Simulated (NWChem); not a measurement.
# One shape, several levels: doublet [CH2Cl2]+

We compute a comparison of 4 runs (UHF/STO-3G, UHF/3-21G, UB3LYP/6-31G*) of doublet [CH2Cl2]+. 

The results are computed with NWChem 7.3.0.

**Experimental background.**

The compiled enthalpy of formation of gaseous CH₂Cl₂ from the elements at 298 K is −22.1 kcal/mol [1] or −95.40 kJ/mol [2], the former being about 3 kJ/mol less negative. The compiled value for 0 K is −88.5 kJ/mol [3], and should be compared with the other two only after thermal correction. Vaporisation of the pure liquid at 298.15 K takes 28.56 kJ/mol [2]. Atomization of the gas to C, 2 H and 2 Cl is put at 355 kcal/mol [15], a rounded figure that rests on an older heat of formation. A static atomization energy is larger than the measured enthalpy, because the molecule's zero-point energy of roughly 18 kcal/mol is only partly offset by thermal terms of a few kcal/mol.

Compiled electric dipole moments are 5.40 × 10⁻³⁰ C m [5], an older value, 5.34 × 10⁻³⁰ C m [6] and 1.60 D [7]; the last two agree on conversion. The compiled mean polarizability volume is 6.80 × 10⁻²⁴ cm³ [6]. The first ionisation energy is given as 11.32 eV [8], and gas-phase photoelectron spectroscopy places the Cl 2s level at 277.6 eV [12]. Resonant annihilation of positrons in the low-pressure gas gives a measured binding energy of 32 ± 4 meV for a positron attached to the neutral molecule [4].

For ³⁵Cl, the compiled quadrupole coupling components along the a, b and c inertial axes are −41.8, 2.6 and 39.2 MHz [13]. The b component is an old value, and later work gives a somewhat smaller one. These axes do not follow the C–Cl bonds, so a computed tensor has to be rotated into the inertial frame before comparison. An older coupling constant along the bond, from hyperfine structure in the microwave rotational spectrum of the gas, has a magnitude of 78.4 MHz [14]. This is exactly twice the c component, which suggests that it was derived from the same kind of data by assuming a field gradient symmetric about the bond, so it should not be taken as an independent check.

Compiled NMR parameters are a methylene ¹H shift of 5.3 ppm [11], a one-bond C–H coupling of 178.0 Hz [9] and a geminal H–H coupling of −7.5 Hz [10]. They most likely refer to the liquid or a solution rather than the gas, and so serve as general guides rather than fine tests of a calculation on the isolated molecule.

Sources

[1] a printed reference work, on standard thermodynamic properties of inorganic and organic compounds
[2] a printed reference work, on physical properties of chlorinated organic solvents
[3] a printed reference work, on enthalpies of formation of small atmospheric molecules
[4] "Effect of chlorination on positron binding to hydrocarbons: experiment and theory" (2021, arXiv:2104.05338)
[5] a printed reference work, on molecular polarisabilities and hyperpolarisabilities of small molecules
[6] a printed reference work, on molecular dipole moments, polarizabilities and electron affinities
[7] a printed reference work, on intermolecular forces, dipole moments and molecular polarizabilities
[8] a printed reference work, on gas-phase proton affinities and ionisation energies
[9] a printed reference work, on carbon-13 NMR shifts and coupling constants
[10] a printed reference work, on proton NMR spin systems and coupling constants
[11] a printed reference work, on proton NMR shifts, units and azeotrope tables
[12] a printed reference work, on core-electron binding energies of compounds by photoelectron spectroscopy
[13] a printed reference work, on nuclear quadrupole coupling constants in molecules
[14] a printed reference work, on nuclear quadrupole resonance coupling constants and chemical shifts
[15] a printed reference work, on atomization energies and formation heats of organic molecules

The runs below aren't set against these values.

**1. The structure to begin with**

The species is [CH2Cl2]+ (5 atoms), meant as a doublet with charge +1. As SMILES of the parent species, `ClCCl`. Geometry: relaxed at PBE0-D4/def2-TZVP. That shape belongs to the parent species and isn't relaxed for this state.

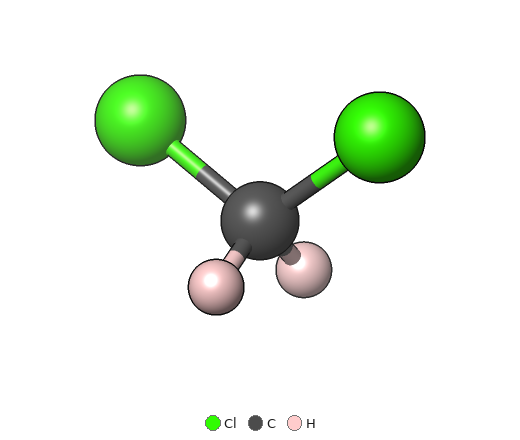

The structure, seen from a chosen angle (chlorine green, carbon dark grey, hydrogen pink).

**2. The energy at UHF/STO-3G (run 1)**

Contents of ch2cl2.nw:

```
start ch2cl2
memory stack 880 mb heap 220 mb global 1100 mb
charge 1
geometry units angstrom noautosym nocenter noautoz
 Cl       1.630750      -0.338670       0.265360
 C       -0.101090      -0.082670       0.062890
 Cl      -0.474220       1.284450      -0.984760
 H       -0.525010      -0.976700      -0.384090
 H       -0.530410       0.113600       1.040610
end
basis "ao basis" spherical bse
 * library STO-3G
end
scf
 nopen 1
 uhf
 thresh 1e-08
 maxiter 80
end
task scf energy
```

Run with:

```console
nwchem ch2cl2.nw > ch2cl2.out
```

What it wrote:

```text
[...]
  functions       =    25
[...]
  wavefunction    = UHF
[...]
         Total SCF energy =   -947.333995912189
      One electron energy =  -1564.313929256662
      Two electron energy =    482.139711735225
 Nuclear repulsion energy =    134.840221609248
                       Sz =      0.5000
                 Sz(Sz+1) =      0.7500
                      S^2 =      0.7530
[...]
```

Wall time 5.4 s (1 thread of Intel Xeon at 2.60GHz (Ice Lake), shared host); peak memory 0.099 GiB.

**3. The energy at UHF/3-21G (run 2)**

Contents of ch2cl2.nw:

```
start ch2cl2
memory stack 880 mb heap 220 mb global 1100 mb
charge 1

geometry units angstrom noautosym nocenter noautoz
Cl       1.630750      -0.338670       0.265360
C       -0.101090      -0.082670       0.062890
Cl      -0.474220       1.284450      -0.984760
H       -0.525010      -0.976700      -0.384090
H       -0.530410       0.113600       1.040610
end

basis spherical bse
* library 3-21G
end

scf
nopen 1
uhf
thresh 1e-08
maxiter 80
noprint "final vectors analysis"
end

task scf energy
```

Run with:

```console
nwchem ch2cl2.nw > ch2cl2.out
```

What it wrote:

```text
[...]
  functions       =    39
[...]
  wavefunction    = UHF
[...]
         Total SCF energy =   -952.974118644725
      One electron energy =  -1573.595878817988
      Two electron energy =    485.781538564015
 Nuclear repulsion energy =    134.840221609248
                       Sz =      0.5000
                 Sz(Sz+1) =      0.7500
                      S^2 =      0.7543
[...]
```

Run time: 5.7 s. Hardware: 1 thread of Intel Xeon at 2.60GHz (Ice Lake), shared host; peak memory 0.098 GiB.

Run 3 isn't shown in full; the table further down has it.

**4. The energy at UB3LYP/6-31G(d) (spherical functions) (run 4)**

Contents of geom.xyz:

```xyz
5

Cl     1.630750    -0.338670     0.265360
C     -0.101090    -0.082670     0.062890
Cl    -0.474220     1.284450    -0.984760
H     -0.525010    -0.976700    -0.384090
H     -0.530410     0.113600     1.040610
```

Contents of run.py:

```python
from ase.io import read
from ase.calculators.nwchem import NWChem

molecule = read('geom.xyz')

calc = NWChem(
    label='geom',
    theory='dft',
    memory='2200 mb',
    basis='6-31G*',
    basispar='spherical bse',
    charge=1,
    dft={'xc': 'b3lyp', 'mult': '2', 'grid': 'xfine', 'convergence': 'energy 1e-08', 'iterations': '100', 'mulliken': None, 'print': 'low'},
    task='energy',
)
molecule.calc = calc

print("Total energy (eV):", round(molecule.get_potential_energy(), 6))
```

Run with:

```console
export ASE_NWCHEM_COMMAND="nwchem PREFIX.nwi > PREFIX.nwo"
python run.py
```

What it wrote:

```text
Total energy (eV): -26103.409342
```

The calculator wrote geom.nwi:

```
title "geom"

permanent_dir geom

scratch_dir geom

start geom

geometry units angstrom nocenter noautosym noautoz
  Cl 1.6307499999999999e+00 -3.3867000000000003e-01 2.6535999999999998e-01
  C  -1.0109000000000000e-01 -8.2669999999999993e-02 6.2890000000000001e-02
  Cl -4.7421999999999997e-01 1.2844500000000001e+00 -9.8475999999999997e-01
  H  -5.2500999999999998e-01 -9.7670000000000001e-01 -3.8408999999999999e-01
  H  -5.3041000000000005e-01 1.1360000000000001e-01 1.0406100000000000e+00
end

charge 1

memory 2200 mb

basis spherical bse noprint
   * library 6-31G*
end

dft
  xc b3lyp
  mult 2
  grid xfine
  convergence energy 1e-08
  iterations 100
  mulliken
  print low
end

task dft energy
```

geom.nwo:

```text
Northwest Computational Chemistry Package (NWChem) 7.3.0
             --------------------------------------------------------

           Job information
           ---------------

    nwchem branch   = 7.3.0
    use scalapack   = T
    input           = geom.nwi
    prefix          = geom.
    data base       = geom/geom.db
    status          = startup
    nproc           =        1

           Memory information
           ------------------

    heap     =     72089598 doubles =      550.0 Mbytes
    stack    =     72089595 doubles =      550.0 Mbytes
    global   =    144179200 doubles =     1100.0 Mbytes (distinct from heap & stack)
    total    =    288358393 doubles =     2200.0 Mbytes
    verify   = yes
    hardfail = no

[... 37 lines left out ...]
            Nuclear Dipole moment (a.u.)
[... 80 lines left out ...]
   convergence    iter        energy       DeltaE   RMS-Dens  Diis-err    time
[... 13 lines left out ...]
         Total DFT energy =     -959.282607602255
      One electron energy =    -1579.846789448406
           Coulomb energy =      548.071013852424
    Exchange-Corr. energy =      -62.347053615521
 Nuclear repulsion energy =      134.840221609248
[... 41 lines left out ...]
     ------------------------------------------
      Spin Density - Lowdin Population Analysis
     ------------------------------------------

    Atom       Charge   Shell Charges
 -----------   ------   -------------------------------------------------------
    1 Cl  17     0.42   0.00  0.00  0.01  0.00  0.29 -0.00  0.11 -0.00
    2 C    6     0.03  -0.00 -0.00  0.04 -0.00 -0.01  0.01
    3 Cl  17     0.42   0.00  0.00  0.01  0.00  0.29 -0.00  0.11 -0.00
    4 H    1     0.06   0.05  0.01
    5 H    1     0.06   0.05  0.01

     --------------------------
     Expectation value of S2:
     --------------------------
      <S2> =      0.7519 (Exact =     0.7500)

 Task  times  cpu:       17.4s     wall:       17.4s
 Total times  cpu:       17.5s     wall:       17.5s
```

It took 19 s on 1 thread of Intel Xeon at 2.60GHz (Ice Lake), shared host; peak memory 0.12 GiB.

**5. All runs side by side**

| run | level | Cartesian functions | iteration cap | energy (Eh) | ⟨S²⟩ | wall time |
| --- | --- | --- | --- | --- | --- | --- |
| 1 | UHF/STO-3G | no | 80 | -947.333996 | 0.753 | 5.4 s |
| 2 | UHF/3-21G | no | 80 | -952.974119 | 0.754 | 5.7 s |
| 3 | UB3LYP/6-31G* (Cartesian functions) | yes | 100 | -959.290077 | 0.752 | 21 s |
| 4 | UB3LYP/6-31G* (spherical functions) | no | 100 | -959.282608 | 0.752 | 19 s |

**6. Outcome**

```
           quantity          value
run 4: total energy  -959.28261 Eh
        run 4: ⟨S²⟩          0.752
```

In words: In run 1 the basis is minimal, so the values are rough. All runs together took 51 s, the longest 21 s.
